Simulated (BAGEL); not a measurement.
# BF3 (boron trifluoride): RI-MP2/aug-cc-pVDZ (density fitting with qzvpp-jkfit)

What is the energy change on altering one bond length of BF3 (boron trifluoride) at RI-MP2/aug-cc-pVDZ (density fitting with qzvpp-jkfit)? 

The calculation is run with BAGEL 1.2.2.

9 further runs of the same task are left out: 9 set aside as unsound or not needed.

**What is known from experiment.**

Boron trifluoride is a planar molecule of $D_{3h}$ symmetry. A compiled B–F distance, obtained from electron diffraction and infrared data, is $1.313$ Å [8].

Compiled vibrational fundamentals for the isotopologue $^{10}$BF$_3$ are $888\ \mathrm{cm^{-1}}$ for $\nu_1$ ($A_1'$), $718\ \mathrm{cm^{-1}}$ for $\nu_2$ ($A_2''$), $1505\ \mathrm{cm^{-1}}$ for $\nu_3$ ($E'$) and $482\ \mathrm{cm^{-1}}$ for $\nu_4$ ($E'$) [6]. In absolute terms the boron mass matters most for $\nu_3$, which lies some $50\ \mathrm{cm^{-1}}$ lower in the more abundant $^{11}$BF$_3$, whereas $\nu_1$ leaves the boron atom at rest and is almost unaffected. Compared with a static calculation, vibrational averaging lengthens the bond by a few thousandths of an ångström, and anharmonicity places the fundamentals about 1–2 % below the harmonic wavenumbers.

The compiled enthalpy of formation of the gas from the elements is $-271.082\ \mathrm{kcal\,mol^{-1}}$ at 0 K [1] and $-1135.95 \pm 0.8\ \mathrm{kJ\,mol^{-1}}$ at 298.15 K [2]. The standard molar entropy of the gas at 298.15 K is given as $254.12\ \mathrm{J\,mol^{-1}\,K^{-1}}$ [5].

Compiled ionisation energies from ultraviolet photoelectron spectroscopy cover four bands. The first, assigned to $1a_2'$, has an adiabatic energy of $15.57 \pm 0.02$ eV and a vertical energy of $15.95 \pm 0.02$ eV [4]. In the same order, the values are $16.30 \pm 0.01$ and $16.67 \pm 0.01$ eV for $1e''$, $16.92 \pm 0.01$ and $17.14 \pm 0.01$ eV for $3e'$, and $18.98 \pm 0.01$ and $19.13 \pm 0.02$ eV for $1a_2''$ [4]. The assignment of the first three bands is disputed: another study gives them to $3e'$, $1a_2'$ and $1e''$, in that order [4]. The gap between adiabatic and vertical energies narrows from $0.38$ eV in the first band to $0.15$ eV in the last.

Vacuum-ultraviolet absorption was measured with synchrotron radiation on gas enriched in $^{10}$B, at pressures up to 101 kPa; the uncertainty of $\pm 0.25$ nm on each peak reflects the spectrometer resolution [3]. The absorption in this range is very weak. Peaks occur at $137.88$, $139.41$ and $140.76$ nm in one band, and at $154.56$, $157.37$ and $159.95$ nm in a second [3]. A third band has peaks at $193.97$, $195.59$, $197.04$, $198.62$, $200.16$, $201.70$ and $203.37$ nm, tentatively read as a vibrational series of a transition that changes the molecular symmetry [3]. Neighbouring peaks in this band are about $0.05$ eV apart; if the reading is right, they mark vibronic levels, and no single one gives the vertical excitation energy. At shorter wavelengths, earlier work quoted in the same paper found its longest-wavelength distinctive feature at 95 nm, with a peak cross section of 45 Mb [3].

The compiled average dipole polarizability of the ground state is $3.31 \times 10^{-24}\ \mathrm{cm^3}$ [7]. This is well above the usual electronic polarizability, about $2.4 \times 10^{-24}\ \mathrm{cm^3}$, and is unsuited to comparison with a purely electronic result.

Compiled nuclear magnetic resonance data give a $^{19}$F shift of $-131$ ppm relative to CFCl$_3$, a $^{11}$B shift of $10$ ppm relative to Et$_2$O·BF$_3$, and a one-bond $^{11}$B–$^{19}$F coupling of $15$ Hz [9].

Sources

[1] a printed reference work, on thermochemical data of barium, beryllium, bismuth, boron compounds
[2] a printed reference work, on standard thermochemical values of elements and compounds
[3] "High-resolution, vacuum-ultraviolet absorption spectrum of boron trifluoride" (2014, arXiv:1410.4737)
[4] a printed reference work, on ultraviolet photoelectron ionization energies of small molecules
[5] a printed reference work, on thermodynamic functions of common elements and compounds
[6] a printed reference work, on vibrational frequencies of planar XY3 molecules and ions
[7] a printed reference work, on average electric dipole polarizabilities of molecules
[8] a printed reference work, on gas-phase structures of small inorganic molecules
[9] a printed reference work, on NMR chemical shifts and coupling constants of heteronuclei

This is context; the session makes no direct comparison.

### 1 The molecule

The species is BF3 (4 atoms), meant as a singlet with charge 0. As SMILES, `FB(F)F`. The coordinates come from a GFN2-xTB relaxation.

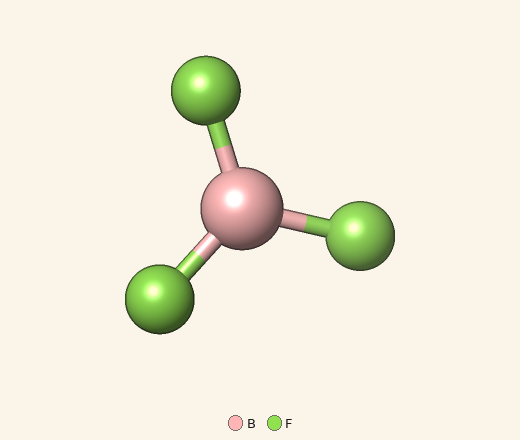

The structure, seen from a chosen angle (boron pink, fluorine green).

### 2 A single-point energy at RI-MP2/aug-cc-pVDZ (density fitting with qzvpp-jkfit)

job.json reads:

```json
{ "bagel" : [

{
  "title" : "molecule",
  "basis" : "aug-cc-pvdz.json",
  "df_basis" : "qzvpp-jkfit",
  "angstrom" : true,
  "geometry" : [
    { "atom" : "B", "xyz" : [       0.000110,       0.000040,      -0.000210 ] },
    { "atom" : "F", "xyz" : [       1.300290,      -0.027650,       0.013460 ] },
    { "atom" : "F", "xyz" : [      -0.626240,       1.139760,      -0.017260 ] },
    { "atom" : "F", "xyz" : [      -0.674160,      -1.112140,       0.004010 ] }
  ]
},

{ "title" : "hf" },

{ "title" : "mp2", "ncore" : 4 }

]}
```

The basis set aug-cc-pVDZ is read from a file made from the Basis Set Exchange's data (not shown).

Command:

```bash
$ BAGEL_NUM_THREADS=1 BAGEL job.json > job.out
```

Standard output:

```text
* using 1 threads per process

  ===============================================================
  ===============================================================

  *** Geometry ***

  { "atom" : "B", "xyz" : [      0.000208,      0.000076,     -0.000397 ] },
  { "atom" : "F", "xyz" : [      2.457192,     -0.052251,      0.025436 ] },
  { "atom" : "F", "xyz" : [     -1.183422,      2.153834,     -0.032617 ] },
  { "atom" : "F", "xyz" : [     -1.273978,     -2.101640,      0.007578 ] },

  Number of auxiliary basis functions:      306

  Since a DF basis is specified, we compute 2- and 3-index integrals:
    o Being stored without compression. Storage requirement is 0.021 GB

  Number of basis functions:       92
  Number of electrons      :       32

    * METHOD: MOLECULE                             0.10

  *** RHF ***

  === Nuclear Repulsion ===
   112.0111739615

      * DIIS with orbital gradients will be used.

  === RHF iteration (aug-cc-pvdz.json) ===
      0       -322.88793938          0.01995740           0.03
      1       -323.11207442          0.01438145           0.03
      2       -323.22139847          0.00139887           0.03
      3       -323.22231523          0.00021819           0.03
      4       -323.22233838          0.00004433           0.03
      5       -323.22233993          0.00000665           0.03
      6       -323.22233998          0.00000159           0.03
      7       -323.22233998          0.00000022           0.03
      8       -323.22233998          0.00000005           0.03
      9       -323.22233998          0.00000001           0.03
     10       -323.22233998          0.00000001           0.03
    * SCF iteration converged.

    * Permanent dipole moment:
           (   -0.000439,    -0.000140,     0.000605) a.u.

    * METHOD: HF                                   0.37

  *** RHF ***

  === Nuclear Repulsion ===
   112.0111739615

      * DIIS with orbital gradients will be used.

  === RHF iteration (aug-cc-pvdz.json) ===
      0       -323.22233998          0.00000000           0.02
    * SCF iteration converged.

    * Permanent dipole moment:
           (   -0.000439,    -0.000140,     0.000605) a.u.

  === DF-MP2 calculation ===

    * freezing 4 orbitals
    * 3-index integral transformation done
    * assembly done

      MP2 correlation energy:   -0.6802908393      0.03

      MP2 total energy:       -323.9026308230

    * METHOD: MP2                                  0.09

  ===============================================================
```

Run time: 0.69 s. Hardware: 1 thread of Arm Neoverse V1, shared host.

### 3 The distorted shape, same level

input.json reads:

```json
{ "bagel": [

{
  "title": "molecule",
  "basis": "aug-cc-pvdz.json",
  "df_basis": "qzvpp-jkfit",
  "angstrom": true,
  "geometry": [
    { "atom": "B", "xyz": [    0.094066,   -0.170924,    0.002348 ] },
    { "atom": "F", "xyz": [    1.394246,   -0.198614,    0.016018 ] },
    { "atom": "F", "xyz": [   -0.626240,    1.139760,   -0.017260 ] },
    { "atom": "F", "xyz": [   -0.580204,   -1.283104,    0.006568 ] }
  ]
},
{
  "title": "hf"
},
{
  "title": "mp2",
  "ncore": 4
}

]}
```

The basis set aug-cc-pVDZ is read from a file made from the Basis Set Exchange's data (not shown).

Command:

```bash
$ BAGEL_NUM_THREADS=1 BAGEL input.json > input.out
```

Standard output:

```text
* using 1 threads per process

  ===============================================================
  ===============================================================

  *** Geometry ***

  { "atom" : "B", "xyz" : [      0.177759,     -0.323000,      0.004437 ] },
  { "atom" : "F", "xyz" : [      2.634743,     -0.375326,      0.030270 ] },
  { "atom" : "F", "xyz" : [     -1.183422,      2.153834,     -0.032617 ] },
  { "atom" : "F", "xyz" : [     -1.096427,     -2.424715,      0.012412 ] },

  Number of auxiliary basis functions:      306

  Since a DF basis is specified, we compute 2- and 3-index integrals:
    o Being stored without compression. Storage requirement is 0.021 GB

  Number of basis functions:       92
  Number of electrons      :       32

    * METHOD: MOLECULE                             0.10

  *** RHF ***

  === Nuclear Repulsion ===
   106.9391102483

      * DIIS with orbital gradients will be used.

  === RHF iteration (aug-cc-pvdz.json) ===
      0       -322.85334377          0.02060188           0.03
      1       -323.06959373          0.01580805           0.03
      2       -323.19960366          0.00149819           0.03
      3       -323.20066861          0.00038583           0.03
      4       -323.20074984          0.00011643           0.03
      5       -323.20075880          0.00002809           0.03
      6       -323.20075943          0.00000930           0.03
      7       -323.20075953          0.00000134           0.03
      8       -323.20075953          0.00000036           0.03
      9       -323.20075953          0.00000009           0.03
     10       -323.20075953          0.00000004           0.03
     11       -323.20075953          0.00000001           0.03
    * SCF iteration converged.

    * Permanent dipole moment:
           (   -0.176298,     0.319923,    -0.004213) a.u.

    * METHOD: HF                                   0.39

  *** RHF ***

  === Nuclear Repulsion ===
   106.9391102483

      * DIIS with orbital gradients will be used.

  === RHF iteration (aug-cc-pvdz.json) ===
      0       -323.20075953          0.00000000           0.03
    * SCF iteration converged.

    * Permanent dipole moment:
           (   -0.176298,     0.319923,    -0.004213) a.u.

  === DF-MP2 calculation ===

    * freezing 4 orbitals
    * 3-index integral transformation done
    * assembly done

      MP2 correlation energy:   -0.6902160567      0.03

      MP2 total energy:       -323.8909755843

    * METHOD: MP2                                  0.09

  ===============================================================
```

It took 0.7 s on 1 thread of Arm Neoverse V1, shared host.

### 4 Results

Level: RI-MP2/aug-cc-pVDZ (density fitting with qzvpp-jkfit), 4 core orbitals frozen.

```
                                                         quantity          value
                                        first shape: total energy  -323.90263 Eh
         first shape: correlation energy (4 core orbitals frozen)     -680.3 mEh
                                    distorted shape: total energy  -323.89098 Eh
     distorted shape: correlation energy (4 core orbitals frozen)     -690.2 mEh
energy change with the B1–F3 bond stretched from 1.301 to 1.496 Å       0.317 eV
```

What this shows: With the B1–F3 bond stretched from 1.301 to 1.496 Å the energy rises by 0.32 eV (7.3 kcal/mol). The first shape isn't relaxed at this level, so the change isn't measured from a minimum.
